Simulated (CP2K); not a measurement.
# NF3 (nitrogen trifluoride): a chain of runs

Aim: energy and forces (r2SCAN/DZVP-MOLOPT-SCAN-GTH), then energy and forces (r2SCAN/DZVP-MOLOPT-SCAN-GTH), then energy and forces (r2SCAN/DZVP-MOLOPT-SCAN-GTH), then energy and gradient (r2SCAN/DZVP-MOLOPT-SCAN-GTH) of NF3 (nitrogen trifluoride). The setting varied is the cutoff. 

The calculation is run with CP2K 2026.2.

4 further runs of the same task are left out: 4 set aside as unsound or not needed.

**Experimental background.**

NF₃ is a trigonal pyramid with three equivalent N–F single bonds and a lone pair on nitrogen. Reference works give the bond length as 1.371 Å [4], 1.37 Å [5] and 1.36 ± 0.02 Å [6], and the F–N–F angle as 102.1° [5], 102.3° [7] and 102.5 ± 1.5° [6]. These compiled geometries are a guide rather than a fine test.

The compiled rotational constants are more precise: B₀ = 0.356282 cm⁻¹ for the ¹⁴N species [9], and 10680.96 MHz perpendicular to the symmetry axis, from rotational spectroscopy [10]. After conversion of units they agree to about one part in 10⁵. A bond length of 1.371 Å with an angle of 102.1° reproduces them to about 0.1%, whereas 1.36 Å with 102.5° gives a constant more than 1% too large, though still within the uncertainty of that bond length.

Two compiled fundamentals belong to the N–F stretches: ν₁, the symmetric one, at 1032 cm⁻¹ and ν₃, the degenerate one, at 905 cm⁻¹ [13].

The mean N–F bond energy is compiled as 66.7 kcal/mol [8]. Removing the first fluorine, NF₃ → NF₂ + F, takes 58.4 ± 4.4 kcal/mol [3], a different quantity. This was derived through a thermochemical cycle from the N₂F₄ dissociation enthalpy, measured by mass spectrometry, and literature formation enthalpies, among them −29.7 ± 1.8 kcal/mol for NF₃, quoted from earlier work [3].

For the formation enthalpy of the gas, reference works give a standard value of −132.1 kJ/mol [1], about −32 kcal/mol, and −30.06 ± 0.3 kcal/mol for the ideal gas at 0 K [2]. The gap between these two has the sign and rough size expected for warming from 0 K to room temperature. Putting the standard value into the cycle would raise the first dissociation energy by about 2 kcal/mol, well inside its uncertainty.

A static calculation should give harmonic stretching wavenumbers roughly 20 cm⁻¹ above the fundamentals, an equilibrium rotational constant slightly above B₀, and an atomisation energy larger by the zero-point energy, roughly 6 kcal/mol.

The compiled dipole moments are small and close together: 0.23 D [5], 0.235 D [11] and 0.24 D [12]. Reference works also give a ¹⁴N quadrupole coupling with a magnitude of 7.07 MHz in the gas [14] (the constant along the symmetry axis is negative) and an average ground-state dipole polarizability of 3.62 × 10⁻²⁴ cm³ [15]. The latter is a static value that likely includes a vibrational part, so a purely electronic polarizability should come out clearly lower. The compiled first ionisation energy, 13.2 eV [16], is an old value; the modern one is near 13 eV.

Sources

[1] a printed reference work, on standard thermodynamic data of inorganic substances
[2] a printed reference work, on enthalpies of formation of small gas molecules
[3] "Mass Spectrometric Study of NF2, NF3, N2F2, and N2F4" (1961, doi:10.6028/jres.065A.041)
[4] a printed reference work, on bond lengths, covalent radii and electronegativity differences
[5] a printed reference work, on dipole moments and bond data of small molecules
[6] a printed reference work, on bond lengths and angles of inorganic molecules
[7] a printed reference work, on bond angles and electron pair repulsion in molecules
[8] a printed reference work, on polar covalence and bond energies of gaseous halides
[9] a printed reference work, on rotational constants and geometries of four-atomic molecules
[10] a printed reference work, on rotational energy levels of symmetric rotor molecules
[11] a printed reference work, on permittivity and dipole moments of gases
[12] a printed reference work, on molecular shape and dipole moments of molecules
[13] a printed reference work, on rotational constants, vibrational frequencies and rotation barriers of molecules
[14] a printed reference work, on nuclear quadrupole resonance of inorganic compounds
[15] a printed reference work, on average electric dipole polarizabilities of molecules
[16] a printed reference work, on ionisation energies of atoms and small molecules

This is context; the session makes no direct comparison.

### 1 The system as given

The species is NF3 (4 atoms), meant as a singlet with charge 0. SMILES: `FN(F)F`. The shape is that of a PBE0-D4/def2-TZVP optimisation.

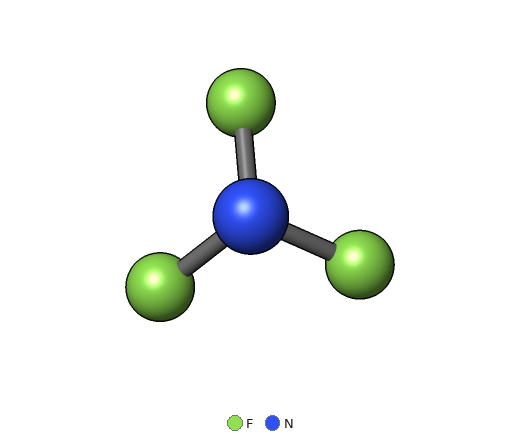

The structure, seen from a chosen angle (fluorine green, nitrogen blue).

### 2 Energy and gradient at r2SCAN/DZVP-MOLOPT-SCAN-GTH (core potential) (run 5)

Input file molecule.xyz:

```xyz
4

F      0.614010     0.000340     1.066930
N      0.353420    -0.074150    -0.266250
F     -0.636280    -1.006490    -0.312240
F     -0.331150     1.080310    -0.488440
```

Input file mol.inp:

```
&FORCE_EVAL
    METHOD QS
    &DFT
        BASIS_SET_FILE_NAME BASIS_MOLOPT_UZH
        POTENTIAL_FILE_NAME POTENTIAL_UZH
        # Quickstep
        &QS
            METHOD GPW
            EPS_DEFAULT 1.0E-10
        &END QS
        # real-space grids
        &MGRID
            CUTOFF 350
            REL_CUTOFF 50
            NGRIDS 4
        &END MGRID
        &POISSON
            PERIODIC NONE
            POISSON_SOLVER WAVELET
        &END POISSON
        # SCF settings
        &SCF
            SCF_GUESS ATOMIC
            EPS_SCF 1.0E-06
            MAX_SCF 150
            ADDED_MOS 5
            &DIAGONALIZATION
                ALGORITHM STANDARD
            &END DIAGONALIZATION
            &MIXING
                METHOD BROYDEN_MIXING
                ALPHA 0.3
                NBUFFER 8
            &END MIXING
        &END SCF
        &XC
            &XC_FUNCTIONAL
                &MGGA_X_R2SCAN
                &END MGGA_X_R2SCAN
                &MGGA_C_R2SCAN
                &END MGGA_C_R2SCAN
            &END XC_FUNCTIONAL
        &END XC
        &PRINT
            &MOMENTS
                PERIODIC F
                REFERENCE COM
                MAX_MOMENT 1
            &END MOMENTS
            &MO ON
                ENERGIES T
                OCCUPATION_NUMBERS T
                NDIGITS 6
                &EACH
                    QS_SCF 0
                &END EACH
                ADD_LAST NUMERIC
            &END MO
            &HIRSHFELD OFF
            &END HIRSHFELD
        &END PRINT
    &END DFT
    # structure
    &SUBSYS
        # box in angstrom
        &CELL
            ABC 9.1 9.1 9.1
            PERIODIC NONE
        &END CELL
        &TOPOLOGY
            COORD_FILE_NAME molecule.xyz
            COORD_FILE_FORMAT XYZ
            &CENTER_COORDINATES
            &END CENTER_COORDINATES
        &END TOPOLOGY
        &KIND F
            BASIS_SET DZVP-MOLOPT-SCAN-GTH-q7
            POTENTIAL GTH-SCAN-q7
        &END KIND
        &KIND N
            BASIS_SET DZVP-MOLOPT-SCAN-GTH-q5
            POTENTIAL GTH-SCAN-q5
        &END KIND
    &END SUBSYS
    &PRINT
        &FORCES ON
        &END FORCES
    &END PRINT
&END FORCE_EVAL

&GLOBAL
    PROJECT_NAME mol
    RUN_TYPE ENERGY_FORCE
    PRINT_LEVEL MEDIUM
&END GLOBAL
```

Command:

```bash
$ OMP_NUM_THREADS=2 cp2k.psmp mol.inp > mol.out
```

The log of the run:

```text
CP2K| version string:                                       CP2K version 2026.2
[...]
 GLOBAL| Method name                                                        CP2K
[...]
 GLOBAL| Run type                                                   ENERGY_FORCE
[...]
 DFT| Spin restricted Kohn-Sham (RKS) calculation                            RKS
 DFT| Multiplicity                                                             1
[...]
 DFT| Charge                                                                   0
[...]
 FUNCTIONAL| MGGA_X_R2SCAN:
[...]
 FUNCTIONAL| MGGA_C_R2SCAN:
[...]
 QS| Method:                                                                 GPW
[...]
 QS| Density cutoff [a.u.]:                                                175.0
[...]
 QS| Relative density cutoff [a.u.]:                                        25.0
[...]
                             - Atoms:                                          4
[...]
                             - Spherical basis functions:                     52
[...]
 Number of electrons:                                                         26
[...]
     1 NoMix/Diag. 0.30E+00    0.9     0.70098917       -82.6382811211 -8.26E+01
[...]
    18 Broy./Diag. 0.30E+00    0.8     0.00000092       -82.3695410290  9.66E-07
  *** SCF run converged in    18 steps ***
[...]
  Overlap energy of the core charge distribution:               0.00000000002067
  Self energy of the core charge distribution:               -219.02015421413179
  Core Hamiltonian energy:                                     61.25500676113808
  Hartree energy:                                              91.73001387895651
  Exchange-correlation energy:                                -16.33440745494503
  Total energy:                                               -82.36954102896158
[...]
 ENERGY| Total FORCE_EVAL ( QS ) energy [hartree]            -82.369540422671264
[...]
```

It took 15 s on 2 threads of Arm Neoverse V2, shared host; peak memory 1 GiB.

### 3 Energy and gradient at r2SCAN/DZVP-MOLOPT-SCAN-GTH (core potential) (run 6)

molecule.xyz is that of step 2.

Input file mol.inp:

```
&GLOBAL
 PROJECT_NAME mol
 RUN_TYPE ENERGY_FORCE
 PRINT_LEVEL MEDIUM
&END

&FORCE_EVAL
 METHOD QS
 &DFT
  BASIS_SET_FILE_NAME BASIS_MOLOPT_UZH
  POTENTIAL_FILE_NAME POTENTIAL_UZH
  &QS
   METHOD GPW
   EPS_DEFAULT 1.0E-10
  &END
  &MGRID
   CUTOFF 450
   REL_CUTOFF 50
   NGRIDS 4
  &END
  &POISSON
   PERIODIC NONE
   POISSON_SOLVER WAVELET
  &END
  &SCF
   SCF_GUESS ATOMIC
   EPS_SCF 1.0E-06
   MAX_SCF 150
   ADDED_MOS 5
   &DIAGONALIZATION
    ALGORITHM STANDARD
   &END
   &MIXING
    METHOD BROYDEN_MIXING
    ALPHA 0.3
    NBUFFER 8
   &END
  &END
  &XC
   &XC_FUNCTIONAL
    &MGGA_X_R2SCAN
    &END
    &MGGA_C_R2SCAN
    &END
   &END
  &END
  &PRINT
   &MOMENTS
    PERIODIC F
    REFERENCE COM
    MAX_MOMENT 1
   &END
   &MO ON
    ENERGIES T
    OCCUPATION_NUMBERS T
    NDIGITS 6
    &EACH
     QS_SCF 0
    &END
    ADD_LAST NUMERIC
   &END
   &HIRSHFELD OFF
   &END
  &END
 &END
 &SUBSYS
  &CELL
   ABC 9.1 9.1 9.1
   PERIODIC NONE
  &END
  &TOPOLOGY
   COORD_FILE_NAME molecule.xyz
   COORD_FILE_FORMAT XYZ
   &CENTER_COORDINATES
   &END
  &END
  &KIND F
   BASIS_SET DZVP-MOLOPT-SCAN-GTH-q7
   POTENTIAL GTH-SCAN-q7
  &END
  &KIND N
   BASIS_SET DZVP-MOLOPT-SCAN-GTH-q5
   POTENTIAL GTH-SCAN-q5
  &END
 &END
 &PRINT
  &FORCES ON
  &END
 &END
&END
```

Command:

```bash
$ OMP_NUM_THREADS=2 cp2k.psmp mol.inp > mol.out
```

The log of the run:

```text
CP2K| version string:                                       CP2K version 2026.2
[...]
 GLOBAL| Method name                                                        CP2K
[...]
 GLOBAL| Run type                                                   ENERGY_FORCE
[...]
 DFT| Spin restricted Kohn-Sham (RKS) calculation                            RKS
 DFT| Multiplicity                                                             1
[...]
 DFT| Charge                                                                   0
[...]
 FUNCTIONAL| MGGA_X_R2SCAN:
[...]
 FUNCTIONAL| MGGA_C_R2SCAN:
[...]
 QS| Method:                                                                 GPW
[...]
 QS| Density cutoff [a.u.]:                                                225.0
[...]
 QS| Relative density cutoff [a.u.]:                                        25.0
[...]
                             - Atoms:                                          4
[...]
                             - Spherical basis functions:                     52
[...]
 Number of electrons:                                                         26
[...]
     1 NoMix/Diag. 0.30E+00    1.2     0.70112522       -82.6389330535 -8.26E+01
[...]
    17 Broy./Diag. 0.30E+00    1.1     0.00000096       -82.3703941943  4.65E-07
  *** SCF run converged in    17 steps ***
[...]
  Overlap energy of the core charge distribution:               0.00000000002067
  Self energy of the core charge distribution:               -219.02015421413179
  Core Hamiltonian energy:                                     61.22248946917655
  Hartree energy:                                              91.75692616289592
  Exchange-correlation energy:                                -16.32965561226351
  Total energy:                                               -82.37039419430218
[...]
 ENERGY| Total FORCE_EVAL ( QS ) energy [hartree]            -82.370394620317867
[...]
```

It took 20 s on 2 threads of Arm Neoverse V2, shared host; peak memory 1.3 GiB.

Run 7 isn't shown in full; the table further down has it.

### 4 Energy and forces at r2SCAN/DZVP-MOLOPT-SCAN-GTH (core potential) (run 8)

molecule.xyz is that of step 3.

Input file job.inp:

```
&FORCE_EVAL
    METHOD QS
    &DFT
        BASIS_SET_FILE_NAME BASIS_MOLOPT_UZH
        POTENTIAL_FILE_NAME POTENTIAL_UZH
        # Quickstep
        &QS
            METHOD GPW
            EPS_DEFAULT 1.0E-10
        &END QS
        &MGRID
            CUTOFF 800
            REL_CUTOFF 50
            NGRIDS 4
        &END MGRID
        # cluster boundary conditions
        &POISSON
            PERIODIC NONE
            POISSON_SOLVER WAVELET
        &END POISSON
        # self-consistent field
        &SCF
            SCF_GUESS ATOMIC
            EPS_SCF 1.0E-06
            MAX_SCF 150
            ADDED_MOS 5
            &DIAGONALIZATION
                ALGORITHM STANDARD
            &END DIAGONALIZATION
            &MIXING
                METHOD BROYDEN_MIXING
                ALPHA 0.3
                NBUFFER 8
            &END MIXING
        &END SCF
        &XC
            &XC_FUNCTIONAL
                &MGGA_X_R2SCAN
                &END MGGA_X_R2SCAN
                &MGGA_C_R2SCAN
                &END MGGA_C_R2SCAN
            &END XC_FUNCTIONAL
        &END XC
        &PRINT
            &MOMENTS
                PERIODIC F
                REFERENCE COM
                MAX_MOMENT 1
            &END MOMENTS
            &MO ON
                ENERGIES T
                OCCUPATION_NUMBERS T
                NDIGITS 6
                &EACH
                    QS_SCF 0
                &END EACH
                ADD_LAST NUMERIC
            &END MO
            &HIRSHFELD OFF
            &END HIRSHFELD
        &END PRINT
    &END DFT
    &SUBSYS
        # vacuum box
        &CELL
            ABC 9.1 9.1 9.1
            PERIODIC NONE
        &END CELL
        &TOPOLOGY
            COORD_FILE_NAME molecule.xyz
            COORD_FILE_FORMAT XYZ
            &CENTER_COORDINATES
            &END CENTER_COORDINATES
        &END TOPOLOGY
        &KIND F
            BASIS_SET DZVP-MOLOPT-SCAN-GTH-q7
            POTENTIAL GTH-SCAN-q7
        &END KIND
        &KIND N
            BASIS_SET DZVP-MOLOPT-SCAN-GTH-q5
            POTENTIAL GTH-SCAN-q5
        &END KIND
    &END SUBSYS
    &PRINT
        &FORCES ON
        &END FORCES
    &END PRINT
&END FORCE_EVAL

&GLOBAL
    PROJECT_NAME job
    RUN_TYPE ENERGY_FORCE
    PRINT_LEVEL MEDIUM
&END GLOBAL
```

Command:

```bash
$ OMP_NUM_THREADS=2 cp2k.psmp job.inp > job.out
```

The log of the run:

```text
CP2K| version string:                                       CP2K version 2026.2
[...]
 GLOBAL| Method name                                                        CP2K
[...]
 GLOBAL| Run type                                                   ENERGY_FORCE
[...]
 DFT| Spin restricted Kohn-Sham (RKS) calculation                            RKS
 DFT| Multiplicity                                                             1
[...]
 DFT| Charge                                                                   0
[...]
 FUNCTIONAL| MGGA_X_R2SCAN:
[...]
 FUNCTIONAL| MGGA_C_R2SCAN:
[...]
 QS| Method:                                                                 GPW
[...]
 QS| Density cutoff [a.u.]:                                                400.0
[...]
 QS| Relative density cutoff [a.u.]:                                        25.0
[...]
                             - Atoms:                                          4
[...]
                             - Spherical basis functions:                     52
[...]
 Number of electrons:                                                         26
[...]
     1 NoMix/Diag. 0.30E+00    3.7     0.70070116       -82.6384414362 -8.26E+01
[...]
    16 Broy./Diag. 0.30E+00    3.9     0.00000048       -82.3699489677  2.27E-07
  *** SCF run converged in    16 steps ***
[...]
  Overlap energy of the core charge distribution:               0.00000000002067
  Self energy of the core charge distribution:               -219.02015421413179
  Core Hamiltonian energy:                                     61.18607774550905
  Hartree energy:                                              91.78735343822791
  Exchange-correlation energy:                                -16.32322593736171
  Total energy:                                               -82.36994896773587
[...]
 ENERGY| Total FORCE_EVAL ( QS ) energy [hartree]            -82.369951867215974
[...]
```

Wall time 64 s (2 threads of Arm Neoverse V2, shared host); peak memory 2.9 GiB.

### 5 All runs side by side

| run | cutoff | energy (Eh) | dipole moment (D) | HOMO energy (eV) | LUMO energy (eV) | wall time |
| --- | --- | --- | --- | --- | --- | --- |
| 5 | 350 | -82.369540 | 0.04 | -8.70 | -0.45 | 15 s |
| 6 | 450 | -82.370395 | 0.06 | -8.73 | -0.49 | 20 s |
| 7 | 600 | -82.370000 | 0.07 | -8.75 | -0.50 | 42 s |
| 8 | 800 | -82.369952 | 0.07 | -8.76 | -0.52 | 64 s |

Convergence of the total energy of singlet NF3 with the cutoff, against the last point:

| cutoff | from the last (mEh) | wall time |
| --- | --- | --- |
| 350 Ry | +0.411 | 15 s |
| 450 Ry | -0.443 | 20 s |
| 600 Ry | -0.048 | 42 s |
| 800 Ry | +0.000 | 64 s |

Convergence of the HOMO energy of singlet NF3 with the cutoff, against the last point:

| cutoff | from the last (eV) | wall time |
| --- | --- | --- |
| 350 Ry | +0.0575 | 15 s |
| 450 Ry | +0.0261 | 20 s |
| 600 Ry | +0.0134 | 42 s |
| 800 Ry | +0.0000 | 64 s |

### 6 Outcome

| quantity | value |
| --- | --- |
| run 8, r2SCAN/DZVP-MOLOPT-SCAN-GTH: total energy | -82.36995 Eh |
| run 8, r2SCAN/DZVP-MOLOPT-SCAN-GTH: dipole moment | 0.07 D |
| run 8, r2SCAN/DZVP-MOLOPT-SCAN-GTH: HOMO energy | -8.76 eV |
| run 8, r2SCAN/DZVP-MOLOPT-SCAN-GTH: LUMO energy | -0.52 eV |
| run 8, r2SCAN/DZVP-MOLOPT-SCAN-GTH: HOMO–LUMO gap | 8.24 eV |
| run 8, r2SCAN/DZVP-MOLOPT-SCAN-GTH: largest force on an atom | 1.777 eV/Å |

For the total energy of singlet NF3 to stay within 0.1 mEh of the last point, 600 Ry is the first point of the series from which all later ones do (42 s against 64 s). For the HOMO energy of singlet NF3 to stay within 0.05 eV of the last point, 450 Ry is the first point of the series from which all later ones do (20 s against 64 s). Over the runs the total energy spans 0.023 eV. All runs together took 2.3 min, the longest 64 s.
